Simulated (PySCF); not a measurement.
# Cl2 (SMILES ClCl): wB97M-V/cc-pVQZ (nlc grid 1)

Aim: the vertical singlet–triplet gap of Cl2 at wB97M-V/cc-pVQZ (nlc grid 1), from 2 runs. The job is set up through a Python script.

Program for the calculation: PySCF 2.14.0.

**Experimental background.**

Molecular chlorine, $\mathrm{Cl_2}$: measured properties

Chlorine is a diatomic gas under ordinary conditions. The values below are compiled ones from reference works and describe the gaseous molecule.

Spectroscopy gives an equilibrium bond length of $0.1989\ \mathrm{nm}$ [7]. Another compilation has $1.99\ \text{Å}$ [2], and an old value from band spectra is $1.98\ \text{Å}$ [8]. The harmonic constant of the stretching vibration is listed as $559.7\ \mathrm{cm^{-1}}$ [2]. An older spectroscopic value of $564.9\ \mathrm{cm^{-1}}$ [7] is doubtful, since it lies above the usual harmonic constant of about $560\ \mathrm{cm^{-1}}$, and the observed fundamental is lower still.

The spectroscopic dissociation energy $D_0$ is $2.481\ \mathrm{eV}$ [7]. The bond dissociation energy at $298\ \mathrm{K}$, from thermochemical data, is $58.2\ \mathrm{kcal/mol}$ [5], or about $2.5\ \mathrm{eV}$; the same figure is also tabulated simply as the bond energy [6]. The value at $298\ \mathrm{K}$ is expected to exceed $D_0$ by about $0.04\ \mathrm{eV}$, because it includes the thermal enthalpy of the atoms and the molecule. A static calculation without spin-orbit coupling should give a well deeper than $D_0$ by roughly $0.1\ \mathrm{eV}$, about one third of it from zero-point energy and the rest from the spin-orbit lowering of the two free atoms.

The first ionization energy is given as $11.48 \pm 0.01\ \mathrm{eV}$ [1] and as $11.50\ \mathrm{eV}$ [2]. For the electron affinity there are two older values, $2.44\ \mathrm{eV}$ [13] and $2.5\ \mathrm{eV}$ [12]. Both are close to the accepted adiabatic affinity of about $2.4\ \mathrm{eV}$; the vertical affinity is much smaller, as the bond lengthens considerably in the anion.

The mean polarizability volume is $4.50\ \text{Å}^3$ from molar refraction [11]. Other compiled values are $4.6 \times 10^{-30}\ \mathrm{m^3}$ [10] and an older $46.1 \times 10^{-25}\ \mathrm{cm^3}$ [9], which agree with each other at about $4.6\ \text{Å}^3$.

The molar heat capacity of the gas at constant pressure is $34.13\ \mathrm{J\,K^{-1}\,mol^{-1}}$ at $288.15\ \mathrm{K}$ and $1\ \mathrm{atm}$ [4]. At constant volume it is $6.01\ \mathrm{cal\,K^{-1}\,mol^{-1}}$ at room temperature [3], slightly below the usual value of roughly $6.1$ in the same unit.

Sources

[1] a printed reference work, on ionization potentials of molecular species
[2] a printed reference work, on atomic polarizabilities and spectroscopic constants of diatomic molecules
[3] a printed reference work, on kinetic theory and specific heats of gases
[4] a printed reference work, on heat capacities of gases and energy equipartition
[5] a printed reference work, on bond dissociation energies of gaseous molecules
[6] a printed reference work, on lone pairs, electronegativity and diatomic bond energies
[7] a printed reference work, on molecular spectroscopy data for small molecules
[8] a printed reference work, on interatomic potentials and constants of diatomic molecules
[9] a printed reference work, on high-pressure gas chromatography with supercritical mobile phases
[10] a printed reference work, on induced dipole interactions and molecular polarizabilities
[11] a printed reference work, on dipole moments and polarizabilities of small molecules
[12] a printed reference work, on ionization and excitation processes in gas plasmas
[13] a printed reference work, on molecular dipole moments, polarizabilities and electron affinities

This is context; the session makes no direct comparison.

### 1 Starting point

The species is Cl2 (2 atoms), meant as a singlet with charge 0. SMILES: `ClCl`. The shape is that of a GFN2-xTB optimisation.

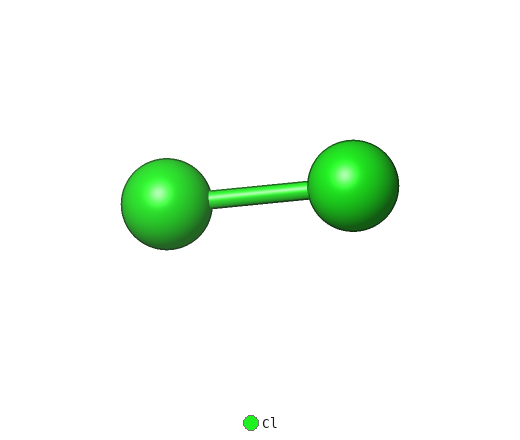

The structure, seen from a chosen angle (chlorine green).

### 2 The energy at wB97M-V/cc-pVQZ (nlc grid 1)

File input.py:

```python
# ClCl
from pyscf import gto, dft

molecule = gto.M(
    atom='''
Cl     1.624881    -0.541047     0.833105
Cl    -1.624881     0.541047    -0.833105
''',
    verbose=4,
    basis='cc-pvqz',
    unit='bohr',
    max_memory=1860,
    charge=0,
)

mf = dft.RKS(molecule, xc='wb97m-v')
mf.grids.level = 4
mf.conv_tol = 1e-10
mf.nlcgrids.level = 1
mf.kernel()
if not mf.converged:
    mf = mf.newton().run(mf.mo_coeff, mf.mo_occ)

energy = mf.e_tot
print('E = %.10f Eh' % energy)
```

Run with:

```sh
OMP_NUM_THREADS=1 python input.py
```

The program printed:

```text
PySCF version 2.14.0

[INPUT] num. atoms = 2
[INPUT] num. electrons = 34
[INPUT] charge = 0
[INPUT] spin (= nelec alpha-beta = 2S) = 0
[INPUT] symmetry False subgroup None
[INPUT] Mole.unit = bohr
[INPUT] Symbol           X                Y                Z      unit          X                Y                Z       unit  Magmom
[INPUT]  1 Cl     0.859849995657  -0.286309742437   0.440860180304 AA    1.624881000000  -0.541047000000   0.833105000000 Bohr   0.0
[INPUT]  2 Cl    -0.859849995657   0.286309742437  -0.440860180304 AA   -1.624881000000   0.541047000000  -0.833105000000 Bohr   0.0

nuclear repulsion = 75.873834000783
number of shells = 28
number of NR pGTOs = 174
number of NR cGTOs = 118
basis = cc-pvqz
ecp = {}

******** <class 'pyscf.dft.rks.RKS'> ********
method = RKS
initial guess = minao
damping factor = 0
level_shift factor = 0
DIIS = <class 'pyscf.scf.diis.CDIIS'>
diis_start_cycle = 1
diis_space = 8
diis_damp = 0
SCF conv_tol = 1e-10
SCF conv_tol_grad = None
SCF max_cycles = 50
direct_scf = True
direct_scf_tol = 1e-13
XC library pyscf.dft.libxc version 7.0.0
    S. Lehtola, C. Steigemann, M. J.T. Oliveira, and M. A.L. Marques.,  SoftwareX 7, 1–5 (2018)
XC functionals = wb97m-v
radial grids:
    Treutler-Ahlrichs [JCP 102, 346 (1995); DOI:10.1063/1.469408] (M4) radial grids

becke partition: Becke, JCP 88, 2547 (1988); DOI:10.1063/1.454033
pruning grids: <function nwchem_prune>
grids dens level: 4
symmetrized grids: False
atomic radii adjust function: <function treutler_atomic_radii_adjust>
** Following is NLC and NLC Grids **
NLC functional = wb97m-v
radial grids:
    Treutler-Ahlrichs [JCP 102, 346 (1995); DOI:10.1063/1.469408] (M4) radial grids

becke partition: Becke, JCP 88, 2547 (1988); DOI:10.1063/1.454033
pruning grids: <function nwchem_prune>
grids dens level: 1
symmetrized grids: False
atomic radii adjust function: <function treutler_atomic_radii_adjust>
small_rho_cutoff = 0
Set gradient conv threshold to 1e-05
Initial guess from minao.
tot grids = 57384
tot grids = 12632
init E= -920.43706458292
  HOMO = -0.351012664183546  LUMO = -0.155984845121395  gap/eV = 5.30698
cycle= 1 E= -920.355615939753  delta_E= 0.0814  |g|= 0.24  |ddm|= 1.44
  HOMO = -0.422410236564798  LUMO = -0.0618602793850087  gap/eV = 9.81106
cycle= 2 E= -920.364707928597  delta_E= -0.00909  |g|= 0.157  |ddm|= 0.238
  HOMO = -0.404674908102794  LUMO = -0.0393547882322025  gap/eV = 9.94087
cycle= 3 E= -920.369605987681  delta_E= -0.0049  |g|= 0.011  |ddm|= 0.0928
  HOMO = -0.40612888274549  LUMO = -0.0392153569625222  gap/eV = 9.98423
cycle= 4 E= -920.369661805103  delta_E= -5.58e-05  |g|= 0.00228  |ddm|= 0.0143
  HOMO = -0.406067159156357  LUMO = -0.0391619155671954  gap/eV = 9.98400
cycle= 5 E= -920.369665053483  delta_E= -3.25e-06  |g|= 0.000185  |ddm|= 0.00434
  HOMO = -0.40608382078798  LUMO = -0.0391833742226062  gap/eV = 9.98387
cycle= 6 E= -920.369665077262  delta_E= -2.38e-08  |g|= 1.85e-05  |ddm|= 0.000366
  HOMO = -0.406085942967946  LUMO = -0.0391851590613292  gap/eV = 9.98388
cycle= 7 E= -920.369665077423  delta_E= -1.61e-10  |g|= 3.97e-06  |ddm|= 2.8e-05
  HOMO = -0.406086382492505  LUMO = -0.0391854851462057  gap/eV = 9.98388
cycle= 8 E= -920.369665077426  delta_E= -3.64e-12  |g|= 6.61e-07  |ddm|= 5.06e-06
  HOMO = -0.406086166424105  LUMO = -0.0391852993361113  gap/eV = 9.98388
Extra cycle  E= -920.369665077429  delta_E= -2.27e-12  |g|= 2.64e-07  |ddm|= 1.04e-06
converged SCF energy = -920.369665077429
E = -920.3696650774 Eh
```

Wall time 36 s (1 thread of Arm Neoverse V1, shared host); peak memory 0.64 GiB.

### 3 The triplet

File run.py:

```python
from pyscf import gto, dft

molecule = gto.M(
    atom='''
Cl   0.859850  -0.286310   0.440860
Cl  -0.859850   0.286310  -0.440860
''',
    verbose=3,
    max_memory=1860,
    spin=2,
    basis='cc-pvqz',
)

mf = dft.UKS(molecule)
mf.xc = 'wb97m-v'
mf.nlcgrids.level = 1
mf.grids.level = 4
mf.conv_tol = 1e-10
mf.kernel()
if not mf.converged:
    mf = mf.newton().run(mf.mo_coeff, mf.mo_occ)

etot = mf.e_tot
print('E = %.10f Eh' % etot)
```

Run with:

```sh
OMP_NUM_THREADS=1 python run.py
```

The program printed:

```text
WARN: HOMO -0.155984843619592 >= LUMO -0.35101266376211

converged SCF energy = -920.259199412515  <S^2> = 2.0060538  2S+1 = 3.0040331
E = -920.2591994125 Eh
```

Wall time 53 s (1 thread of Arm Neoverse V1, shared host); peak memory 0.65 GiB.

### 4 Outcome

At wB97M-V/cc-pVQZ (nlc grid 1):

| quantity | value |
| --- | --- |
| singlet: total energy | -920.36967 Eh |
| singlet: dipole moment | 0.00 D |
| singlet: HOMO energy | -11.05 eV |
| singlet: LUMO energy | -1.07 eV |
| singlet: HOMO–LUMO gap | 9.98 eV |
| triplet: total energy | -920.25920 Eh |
| triplet: dipole moment | 0.00 D |
| triplet: HOMO energy (highest over α and β) | -8.05 eV |
| triplet: LUMO energy (lowest over α and β) | -4.02 eV |
| triplet: ⟨S²⟩ | 2.006 |
| vertical energy of the triplet above the singlet | 3.006 eV |

In words: At this shape the triplet lies 3.01 eV (290 kJ/mol) above the singlet.
